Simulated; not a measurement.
**HBr (hydrogen bromide): BCCD(T)/cc-pVTZ**

Aim: the vertical ionisation energy of HBr (hydrogen bromide) at BCCD(T)/cc-pVTZ, from 2 runs. 

The results are computed with an electronic-structure code.

30 further runs of the same task are left out: 30 set aside as unsound or not needed.

**Experimental background.**

Compiled equilibrium bond lengths of gaseous HBr are 0.1414 nm from spectroscopy [12] and 1.4145 Å from microwave spectroscopy [14]; a bond length of 1.41 Å is also tabulated [13]. Rotational constants were obtained from infrared line positions of the gas in an absorption cell, with a grating spectrometer that fully separated the lines of the two bromine isotopes [8]. For H⁷⁹Br, B₀ is 8.3516 ± 0.0001 cm⁻¹ and B₁ is 8.1190 ± 0.0001 cm⁻¹; for H⁸¹Br they are 8.3490 ± 0.0002 and 8.1165 ± 0.0002 cm⁻¹ [8]. The derived equilibrium constant of H⁷⁹Br, Bₑ = 8.4678 ± 0.0001 cm⁻¹ [8], is the one that corresponds to a calculated minimum-energy geometry. A compiled B of 8.46 cm⁻¹ [7] lies close to this equilibrium constant and well above B₀. The same infrared study places the fundamental of H⁷⁹Br at 2558.939 ± 0.001 cm⁻¹, and the first overtone at 5027.378 cm⁻¹ for H⁷⁹Br and 5026.636 cm⁻¹ for H⁸¹Br [8]. It also quotes a third overtone of H⁷⁹Br at 9694.495 cm⁻¹ from earlier photographic work [8]. Anharmonic analysis of the band centres gives a harmonic frequency ωₑ of 2649.855 cm⁻¹ for H⁷⁹Br [8]. Anharmonicity thus lowers the fundamental by about 91 cm⁻¹, and a harmonic calculation belongs beside ωₑ. Of the compiled stretching frequencies, 2558 cm⁻¹ for the vapour [18] matches the fundamental and 2650 cm⁻¹ [12] the harmonic value.

The compiled dissociation energies are 87.5 kcal/mol at 298 K [1], 87 kcal/mol [3] and 362 kJ/mol [2], which agree to within about 4 kJ/mol. A static well depth computed without spin-orbit coupling lies higher than the dissociation energy at absolute zero for two reasons: the zero-point energy of the molecule takes away about 16 kJ/mol, and the spin-orbit stabilisation of the free bromine atom about 15 kJ/mol more. At 298 K, thermal enthalpy restores about 4 kJ/mol. The enthalpy of formation of the gas from the elements is compiled as −36.2 kJ/mol [4, 5] and as −8.66 kcal/mol [6], the same value in different units; at 298 K the reference state of bromine is the liquid, so a calculation that starts from gaseous Br₂ must also include its vaporisation. The permanent dipole moment is compiled as 2.74 × 10⁻³⁰ C m [9], 0.82 D [10] and 0.827 D [11], which agree to about one per cent. Mean polarisability volumes are 3.49 Å³ from molar refraction [16], 3.58 × 10⁻²⁴ cm³ in an older compilation [15] and 3.61 × 10⁻²⁴ cm³ [17]; 1 Å³ equals 10⁻²⁴ cm³, so these values span 0.12 Å³. For the deuterated molecule DBr, the magnitude of the ⁷⁹Br nuclear quadrupole coupling is compiled as 533 MHz [19]. Comparison with a computed electric field gradient also requires the quadrupole moment of the ⁷⁹Br nucleus.

Sources

[1] a printed reference work, on bond dissociation energies of gaseous molecules
[2] a printed reference work, on chemical bonds, bond energies and intermolecular forces
[3] a printed reference work, on electronegativity, bond polarity and oxidation numbers
[4] a printed reference work, on thermochemical and physical properties of inorganic compounds
[5] a printed reference work, on standard thermodynamic data of elements and compounds
[6] a printed reference work, on heats and free energies of formation of compounds
[7] a printed reference work, on rotational energy levels and spectroscopy of linear molecules
[8] "Infrared Spectrum of Hydrobromic Aid" (1960, doi:10.6028/jres.064A.039)
[9] a printed reference work, on preparation and properties of halogens and hydrogen halides
[10] a printed reference work, on bond lengths and dipole moments of small molecules
[11] a printed reference work, on permittivity and dipole moments of gases
[12] a printed reference work, on molecular spectroscopy data for small molecules
[13] a printed reference work, on bond energies and bond lengths of simple molecules
[14] a printed reference work, on bond lengths and angles of gas-phase inorganic molecules
[15] a printed reference work, on heats of formation and intermolecular forces of molecules
[16] a printed reference work, on dipole moments and polarizabilities of small molecules
[17] a printed reference work, on molecular dipole moments, polarizabilities and electron affinities
[18] a printed reference work, on XH stretching frequencies of simple hydrides
[19] a printed reference work, on nuclear quadrupole coupling in diatomic halides

The runs below aren't set against these values.

## 1. The structure to begin with

The species is HBr (2 atoms), meant as a singlet with charge 0. As SMILES, `Br`. The shape is that of a PBE0-D4/def2-TZVP optimisation.

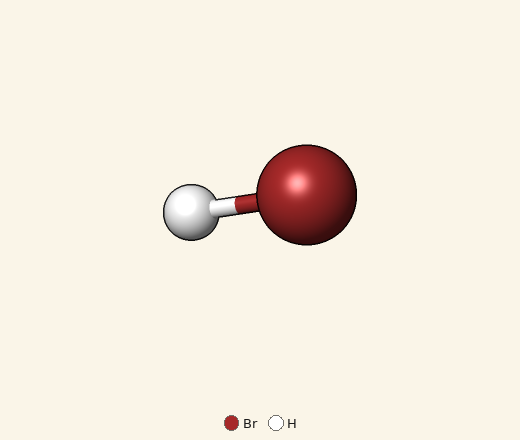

The structure, seen from a chosen angle (bromine red, hydrogen white).

## 2. The energy at BCCD(T)/cc-pVTZ

The input, molecule.yaml:

```yaml
crystal:
  periodic: [false, false, false]
  atoms:
    - symbol: Br
      position_ang: [-0.603220, 0.217960, -0.305050]
    - symbol: H
      position_ang: [0.603220, -0.217960, 0.305050]
basis:
  gaussian:
    orbitals: cc-pVTZ
accuracy: high
correlation:
  method: bccd_t
  frozen_orbitals: {Br: 9, H: 0}
scf:
  omitted_lower_state_checks: [cluster_reference, increment]
```

On the command line:

```console
$ dft run molecule.yaml --threads 1 --pin off --max-ram 3480MiB --events-out events.jsonl --progress --plain --runs-dir runs
```

Output, shortened:

```text
Warning: RAYON_NUM_THREADS=1 ignored (pool sized by the plan → 1); use --threads N
Functional definition: HF
  name "HF"
[...]
735 factors; integrals over basis functions are off by at most 4.3e-9 eV
[...]
mean field -70016.21183563 eV, -2573.0483262665 hartree, gradient 1.8e-8 eV, S^2 0.000000; 0 other end points of the search recorded, 0 dependent functions left out
9 core orbitals not correlated: weight in the atoms' cores, before any rotation towards them, 1.000 or more for the frozen orbitals, at most 0.000 for the correlated occupied ones
reference -70016.21183563 eV, -2573.0483262665 hartree; 9, 9 occupied and 39, 39 virtual orbitals, 735 factors
second order -6.46644247 eV of doubles, -0.00000000 eV of singles
cycle   1  -6.68508368 eV  change   -2.2e-1 eV  update   4.3e-2
[...]
cycle  17  -6.84207719 eV  change   3.6e-10 eV  update  6.4e-10
perturbative correction -0.23434782 eV, -0.0086121234 hartree
Total energy: -70023.28826063 eV, -2573.3083800888 hartree
Checks for a lower state left out: cluster_reference, increment
```

Wall time 1.6 s (1 thread of Arm Neoverse V2, shared host); peak memory 0.15 GiB.

## 3. The doublet cation at the same level

The input, run.yaml:

```yaml
crystal:
  periodic: [false, false, false]
  atoms:
    - {symbol: Br, position_ang: [-0.603220, 0.217960, -0.305050]}
    - {symbol: H, position_ang: [0.603220, -0.217960, 0.305050]}
basis:
  gaussian:
    orbitals: cc-pVTZ
total_charge: 1
magnetization:
  spin_polarized: true
  initial_magnetization: 1
correlation:
  method: bccd_t
  frozen_orbitals: {Br: 9, H: 0}
accuracy: high
scf:
  omitted_lower_state_checks: [cluster_reference, increment]
```

On the command line:

```console
$ dft run run.yaml --threads 1 --pin off --max-ram 3480MiB --events-out events.jsonl --progress --plain --runs-dir runs
```

Output, shortened:

```text
Warning: RAYON_NUM_THREADS=1 ignored (pool sized by the plan → 1); use --threads N
Functional definition: HF
  name "HF"
[...]
735 factors; integrals over basis functions are off by at most 4.3e-9 eV
[...]
mean field -70005.53921719 eV, -2572.6561147730 hartree, gradient 8.0e-8 eV, S^2 0.760149; 2 other end points of the search recorded, 0 dependent functions left out
9 core orbitals not correlated: weight in the atoms' cores, before any rotation towards them, 1.000 or more for the frozen orbitals, at most 0.000 for the correlated occupied ones
reference -70005.53921719 eV, -2572.6561147730 hartree; 9, 8 occupied and 39, 40 virtual orbitals, 735 factors
second order -5.43597456 eV of doubles, -0.00000000 eV of singles
cycle   1  -5.75247820 eV  change   -3.2e-1 eV  update   4.4e-2
[...]
cycle  19  -5.91862934 eV  change  -2.0e-10 eV  update  8.5e-10
perturbative correction -0.18636134 eV, -0.0068486529 hartree
Total energy: -70011.64420787 eV, -2572.8804690425 hartree
Checks for a lower state left out: cluster_reference, increment
```

Wall time 3.9 s (1 thread of Arm Neoverse V2, shared host); peak memory 0.26 GiB.

## 4. What came out

At BCCD(T)/cc-pVTZ, 9 core orbitals frozen:

```
                                                   quantity           value
                                  singlet HBr: total energy  -2573.30838 Eh
   singlet HBr: correlation energy (9 core orbitals frozen)      -260.1 mEh
                                singlet HBr: (T) correction       -8.61 mEh
                               doublet cation: total energy  -2572.88047 Eh
doublet cation: correlation energy (9 core orbitals frozen)      -224.4 mEh
                             doublet cation: (T) correction       -6.85 mEh
          doublet cation: ⟨S²⟩ of the reference determinant           0.760
         vertical ionisation energy (to the doublet cation)       11.644 eV
```

**Reading.** The vertical ionisation energy comes to 11.64 eV (269 kcal/mol). The triples (singlet HBr) make up 3.3 % of the correlation energy. The triples (doublet cation) make up 3.1 % of the correlation energy.
